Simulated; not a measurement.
**One shape, several levels: H2S (SMILES S)**

We compute a comparison of 6 runs (B3LYP/6-31G*, B2PLYP/aug-cc-pVTZ, CAM-B3LYP/aug-cc-pVTZ, HSE06/aug-cc-pVTZ, PBE/aug-cc-pVTZ, MP2/aug-cc-pVTZ) of H2S. 

Program for the calculation: unnamed code.

**Experimental background.**

Apart from one Raman measurement, the values here are compiled in reference works and serve as general benchmarks, not as fine tests.

For the gas in its ground electronic state, X ¹A₁, infrared spectroscopy gives the symmetric stretch ν₁ at 2614.6 cm⁻¹ and the bend ν₂ at 1182.7 cm⁻¹ [5]. These are anharmonic fundamentals, so harmonic frequencies calculated at the potential minimum should lie higher, by roughly 100 cm⁻¹ for the stretch and 30 cm⁻¹ for the bend. The ground-state rotational constants are A₀ = 10.374, B₀ = 8.991 and C₀ = 4.732 cm⁻¹ [5]; B₀ is slightly below the usual value.

The S–H bond length is given as 133.6 pm [11], 134 pm [16] and 1.33 Å [7]. The H–S–H angle is given as 92.1° [11], 92° from spectroscopy [12] and 92.25° for the vapour [13].

The first ionisation energy is 10.458 eV by photoionisation [5], with 10.4 eV in another compilation [14]. Electron spectroscopy gives 10.5 eV for vertical ionisation from the outermost valence shell [15], which is the value to set beside a calculation at fixed geometry. In the ultraviolet, the A–X absorption continuum has its maximum at 1950 Å [5], or about 6.4 eV.

The electric dipole moment is listed as 0.97833 × 10⁻¹⁸ esu cm [8], which is the same as 0.97833 D, and also as 0.97 D [9]; the 0.95 D of another compilation [7] is slightly low.

The enthalpy of formation from the elements at 0 K is −17.70 kJ/mol in one evaluation [1] and −4.18 ± 0.15 kcal/mol for the ideal gas in another [2]; the two agree within that uncertainty. The standard entropy of the gas at 298 K is 205.69 J/(mol K) [4], and the HS–H bond dissociation energy is 377 kJ/mol [17].

For the isotopologue HDS, hyperfine structure in rotational transitions gives a deuteron quadrupole coupling along the S–D bond of 154.7 ± 1.6 kHz [10]. The asymmetry parameter at the deuteron, −0.12 ± 0.13 [10], is not distinguishable from zero.

Some values need more caution. Raman spectroscopy at room temperature places ν₁ at 2602 cm⁻¹ in a natural fluorite-hosted inclusion, where H₂S is mixed with CH₄, CO₂ and N₂ [6]; the infrared value above is the better match for an isolated molecule. The compiled formation enthalpy at 298 K, −4.77 kcal/mol [3], is slightly less negative than the usual value of roughly −4.9 kcal/mol. The proton affinity of 712 kJ/mol [19] is an older value, above the modern value of about 705 kJ/mol. The mean polarisability volume of 36.8 × 10⁻²⁵ cm³ [20] is also old and slightly low. The molar heat capacity of 36.11 J/(mol K) at 288.15 K and 1 atm [18] is about 5% too high.

Sources

[1] a printed reference work, on atmospheric reaction rates and gas-phase formation enthalpies
[2] a printed reference work, on enthalpies of formation of small gas molecules
[3] a printed reference work, on heats and free energies of formation of compounds
[4] a printed reference work, on standard thermodynamic data of ions and compounds
[5] a printed reference work, on molecular constants of electronic states of triatomic hydrides
[6] "Phase transitions in natural C-O-H-N-S fluid inclusions - implications for gas mixtures and the behavior of solid H2S at low temperatures" (2021, doi:10.1038/s41467-021-27269-6)
[7] a printed reference work, on dipole moments and bond data of small molecules
[8] a printed reference work, on physical properties of adsorbate gases and vapors
[9] a printed reference work, on bond lengths and dipole moments of small molecules
[10] a printed reference work, on deuteron quadrupole hyperfine structure of small molecules
[11] a printed reference work, on bond lengths and angles of period 3 molecules
[12] a printed reference work, on molecular spectroscopy data for small molecules
[13] a printed reference work, on XH stretching frequencies of simple hydrides
[14] a printed reference work, on ionization potentials of molecular species
[15] a printed reference work, on molecular photoionization in astrophysics and aeronomy
[16] a printed reference work, on bonding and hybridisation in main-group hydrides
[17] a printed reference work, on melting points, boiling points and bond dissociation energies
[18] a printed reference work, on heat capacities of gases and energy equipartition
[19] a printed reference work, on gas-phase proton affinities and acid-base strength
[20] a printed reference work, on high-pressure gas chromatography with supercritical mobile phases

This is context; the session makes no direct comparison.

**1. The system as given**

H2S: 3 atoms, total charge 0, spin state singlet. SMILES: `S`. The start is not the relaxed shape.

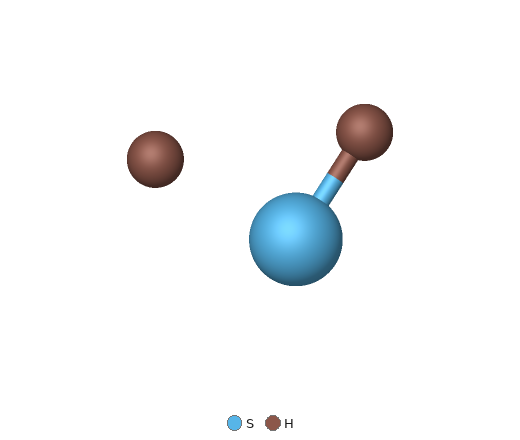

The structure, seen from a chosen angle (sulfur blue, hydrogen brown).

**2. The energy at B3LYP/6-31G(d) (Cartesian functions) (run 1)**

Contents of run.yaml:

```yaml
crystal:
  periodic: [false, false, false]
  atoms:
    - {symbol: S, position_ang: [0.822132, -0.149665, 0.438938]}
    - {symbol: H, position_ang: [0.424532, 1.128635, 0.357438]}
    - {symbol: H, position_ang: [-0.593400, -0.717100, -0.406300]}
basis:
  gaussian:
    orbitals: "6-31G*"
magnetization:
  spin_polarized: false
  initial_magnetization: 0
hamiltonian:
  xc: {name: B3LYP}
accuracy: high
output:
  orbitals: {seedname: orbitals}
```

The run is started by

```
$ dft run run.yaml --threads 1 --pin off --max-ram 3480MiB --events-out events.jsonl --progress --plain --runs-dir runs
```

The log of the run:

```text
Warning: RAYON_NUM_THREADS=1 ignored (pool sized by the plan → 1); use --threads N
Functional definition: B3LYP
  name "B3LYP"
  parameter a0 = 0.2
  parameter ax = 0.72
  parameter ac = 0.81
  exchange = (1 - a0 - ax)*slater_x + ax*b88_x + a0*exact_x
  correlation = (1 - ac)*vwn_rpa_c + ac*lyp_c
382 factors; integrals over basis functions are off by at most 2.9e-9 eV
mean field evaluation 1: about -10866.1581 eV, gradient 1.3e1 eV
mean field evaluation 2: about -10865.6809 eV, gradient 1.7e1 eV
mean field evaluation 4: about -10866.7609 eV, gradient 4.9e-1 eV
mean field evaluation 8: about -10866.7542 eV, gradient 4.6e-3 eV
mean field evaluation 16: about -10866.7542 eV, gradient 6.3e-8 eV
mean field -10866.75418435 eV, -399.3458505243 hartree, gradient 6.3e-8 eV, S^2 0.000000; 0 other end points of the search recorded, 0 dependent functions left out
reference -10866.75421059 eV, -399.3458514888 hartree; 9, 9 occupied and 14, 14 virtual orbitals, 382 factors
Total energy: -10866.75421059 eV, -399.3458514888 hartree
```

Wall time 0.56 s (1 thread of Arm Neoverse V2, shared host).

**3. A single-point energy at B2PLYP/aug-cc-pVTZ (run 2)**

Contents of in.yaml:

```yaml
crystal:
  periodic: [false, false, false]
  atoms:
    - symbol: S
      position_ang: [0.822132, -0.149665, 0.438938]
    - symbol: H
      position_ang: [0.424532, 1.128635, 0.357438]
    - symbol: H
      position_ang: [-0.593400, -0.717100, -0.406300]
basis:
  gaussian:
    orbitals: aug-cc-pVTZ
hamiltonian:
  xc: {name: B2PLYP}
correlation:
  frozen_orbitals: {H: 0, S: 5}
accuracy: high
output:
  orbitals: {seedname: orbitals}
```

The run is started by

```
$ dft run in.yaml --threads 1 --pin off --max-ram 3480MiB --events-out events.jsonl --progress --plain --runs-dir runs
```

The log of the run:

```text
Warning: RAYON_NUM_THREADS=1 ignored (pool sized by the plan → 1); use --threads N
Functional definition: B2PLYP
  name "B2PLYP"
  parameter a = 0.53
  parameter c = 0.27
  exchange = (1 - a)*b88_x + a*exact_x
  correlation = (1 - c)*lyp_c + c*(mp2_os + mp2_ss)
1413 factors; integrals over basis functions are off by at most 3.5e-9 eV
mean field evaluation 1: about -10861.5218 eV, gradient 1.1e1 eV
mean field evaluation 2: about -10861.5224 eV, gradient 1.1e1 eV
mean field evaluation 4: about -10862.0308 eV, gradient 6.7e-1 eV
mean field evaluation 8: about -10862.0332 eV, gradient 9.0e-3 eV
mean field evaluation 16: about -10862.0332 eV, gradient 1.3e-6 eV
mean field -10862.03318709 eV, -399.1723570750 hartree, gradient 2.1e-8 eV, S^2 0.000000; 0 other end points of the search recorded, 0 dependent functions left out
5 core orbitals not correlated: weight in the atoms' cores, before any rotation towards them, 1.000 or more for the frozen orbitals, at most 0.000 for the correlated occupied ones
reference -10862.03320846 eV, -399.1723578603 hartree; 4, 4 occupied and 87, 87 virtual orbitals, 1413 factors
second order -6.73680884 eV of doubles, -0.00000000 eV of singles
Total energy: -10863.85214684 eV, -399.2392026130 hartree
```

It took 4.2 s on 1 thread of Arm Neoverse V2, shared host; peak memory 0.19 GiB.

Run 3 isn't shown in full; the table further down has it.

**4. The energy at HSE06/aug-cc-pVTZ (run 4)**

Contents of molecule.yaml:

```yaml
crystal:
  periodic: [false, false, false]
  atoms:
    - {symbol: S, position_ang: [0.822132, -0.149665, 0.438938]}
    - {symbol: H, position_ang: [0.424532, 1.128635, 0.357438]}
    - {symbol: H, position_ang: [-0.593400, -0.717100, -0.406300]}
basis:
  gaussian:
    orbitals: aug-cc-pVTZ
magnetization:
  spin_polarized: false
output: {orbitals: {seedname: orbitals}}
accuracy: high
hamiltonian:
  xc: hse06
```

The run is started by

```
$ dft run molecule.yaml --threads 1 --pin off --max-ram 3480MiB --events-out events.jsonl --progress --plain --runs-dir runs
```

The log of the run:

```text
Warning: RAYON_NUM_THREADS=1 ignored (pool sized by the plan → 1); use --threads N
Functional definition: HSE06
  name "HSE06"
  parameter a = 0.25
  parameter omega = 0.11/bohr
  exchange = pbe_x - a*pbe_x_sr(omega) + a*exact_x_sr(omega)
  correlation = pbe_c
1413 factors; integrals over basis functions are off by at most 3.5e-9 eV
99 factors; integrals over basis functions are off by at most 1.9e-9 eV
mean field evaluation 1: about -10862.7002 eV, gradient 1.3e1 eV
mean field evaluation 2: about -10862.3071 eV, gradient 1.7e1 eV
mean field evaluation 4: about -10863.2689 eV, gradient 5.4e-1 eV
mean field evaluation 8: about -10863.2690 eV, gradient 1.4e-2 eV
mean field evaluation 16: about -10863.2690 eV, gradient 1.5e-7 eV
mean field -10863.26896816 eV, -399.2177711918 hartree, gradient 1.8e-8 eV, S^2 0.000000; 0 other end points of the search recorded, 0 dependent functions left out
reference -10863.26897281 eV, -399.2177713625 hartree; 9, 9 occupied and 87, 87 virtual orbitals, 1413 factors
Total energy: -10863.26897281 eV, -399.2177713625 hartree
```

It took 3.3 s on 1 thread of Arm Neoverse V2, shared host; peak memory 0.19 GiB.

Run 5 isn't shown in full; the table further down has it.

**5. A single-point energy at MP2/aug-cc-pVTZ (run 6)**

Contents of input.yaml:

```yaml
crystal:
  periodic: [false, false, false]
  atoms:
    - symbol: S
      position_ang: [0.822132, -0.149665, 0.438938]
    - symbol: H
      position_ang: [0.424532, 1.128635, 0.357438]
    - symbol: H
      position_ang: [-0.593400, -0.717100, -0.406300]
basis:
  gaussian:
    orbitals: aug-cc-pVTZ
correlation:
  method: mp2
  frozen_orbitals: {H: 0, S: 5}
accuracy: high
```

The run is started by

```
$ dft run input.yaml --threads 1 --pin off --max-ram 3480MiB --events-out events.jsonl --progress --plain --runs-dir runs
```

The log of the run:

```text
Warning: RAYON_NUM_THREADS=1 ignored (pool sized by the plan → 1); use --threads N
Functional definition: HF
  name "HF"
  exchange = exact_x
  correlation = 0
1413 factors; integrals over basis functions are off by at most 3.5e-9 eV
mean field evaluation 1: about -10847.4987 eV, gradient 1.2e1 eV
mean field evaluation 2: about -10847.5004 eV, gradient 1.2e1 eV
mean field evaluation 4: about -10848.1854 eV, gradient 1.5e0 eV
mean field evaluation 8: about -10848.2039 eV, gradient 4.7e-5 eV
mean field evaluation 16: about -10848.2039 eV, gradient 1.6e-8 eV
mean field -10848.20386741 eV, -398.6641389505 hartree, gradient 1.6e-8 eV, S^2 0.000000; 0 other end points of the search recorded, 0 dependent functions left out
5 core orbitals not correlated: weight in the atoms' cores, before any rotation towards them, 1.000 or more for the frozen orbitals, at most 0.000 for the correlated occupied ones
reference -10848.20386741 eV, -398.6641389505 hartree; 4, 4 occupied and 87, 87 virtual orbitals, 1413 factors
second order -5.42445787 eV of doubles, -0.00000000 eV of singles
Total energy: -10853.62832528 eV, -398.8634841004 hartree
```

It took 1.6 s on 1 thread of Arm Neoverse V2, shared host; peak memory 0.16 GiB.

**6. The series**

```csv
run,level,Cartesian functions,frozen core orbitals,energy (Eh),HOMO energy (eV),LUMO energy (eV),HOMO–LUMO gap (eV),wall time
1,B3LYP/6-31G* (Cartesian functions),yes,–,-399.345851,-7.13,-1.86,5.27,0.56 s
2,B2PLYP/aug-cc-pVTZ,no,5,-399.239203,-8.63,-0.77,7.85,4.2 s
3,CAM-B3LYP/aug-cc-pVTZ,no,–,-399.376418,-8.91,-0.91,8.01,3.6 s
4,HSE06/aug-cc-pVTZ,no,–,-399.217771,-7.11,-2.23,4.88,3.3 s
5,PBE/aug-cc-pVTZ,no,–,-399.195147,-6.25,-2.80,3.46,2.4 s
6,MP2/aug-cc-pVTZ,no,5,-398.863484,–,–,–,1.6 s
```

**7. What came out**

| quantity | value |
| --- | --- |
| run 6: total energy | -398.86348 Eh |
| run 6: correlation energy (5 core orbitals frozen) | -199.3 mEh |

**Reading.** Among the runs that give it from their own density at one geometry, the HOMO–LUMO gap runs from 3.46 eV (PBE/aug-cc-pVTZ) to 8.01 eV (CAM-B3LYP/aug-cc-pVTZ). Totals of different functionals can't be ranked against each other. All runs together took 16 s, the longest 4.2 s.
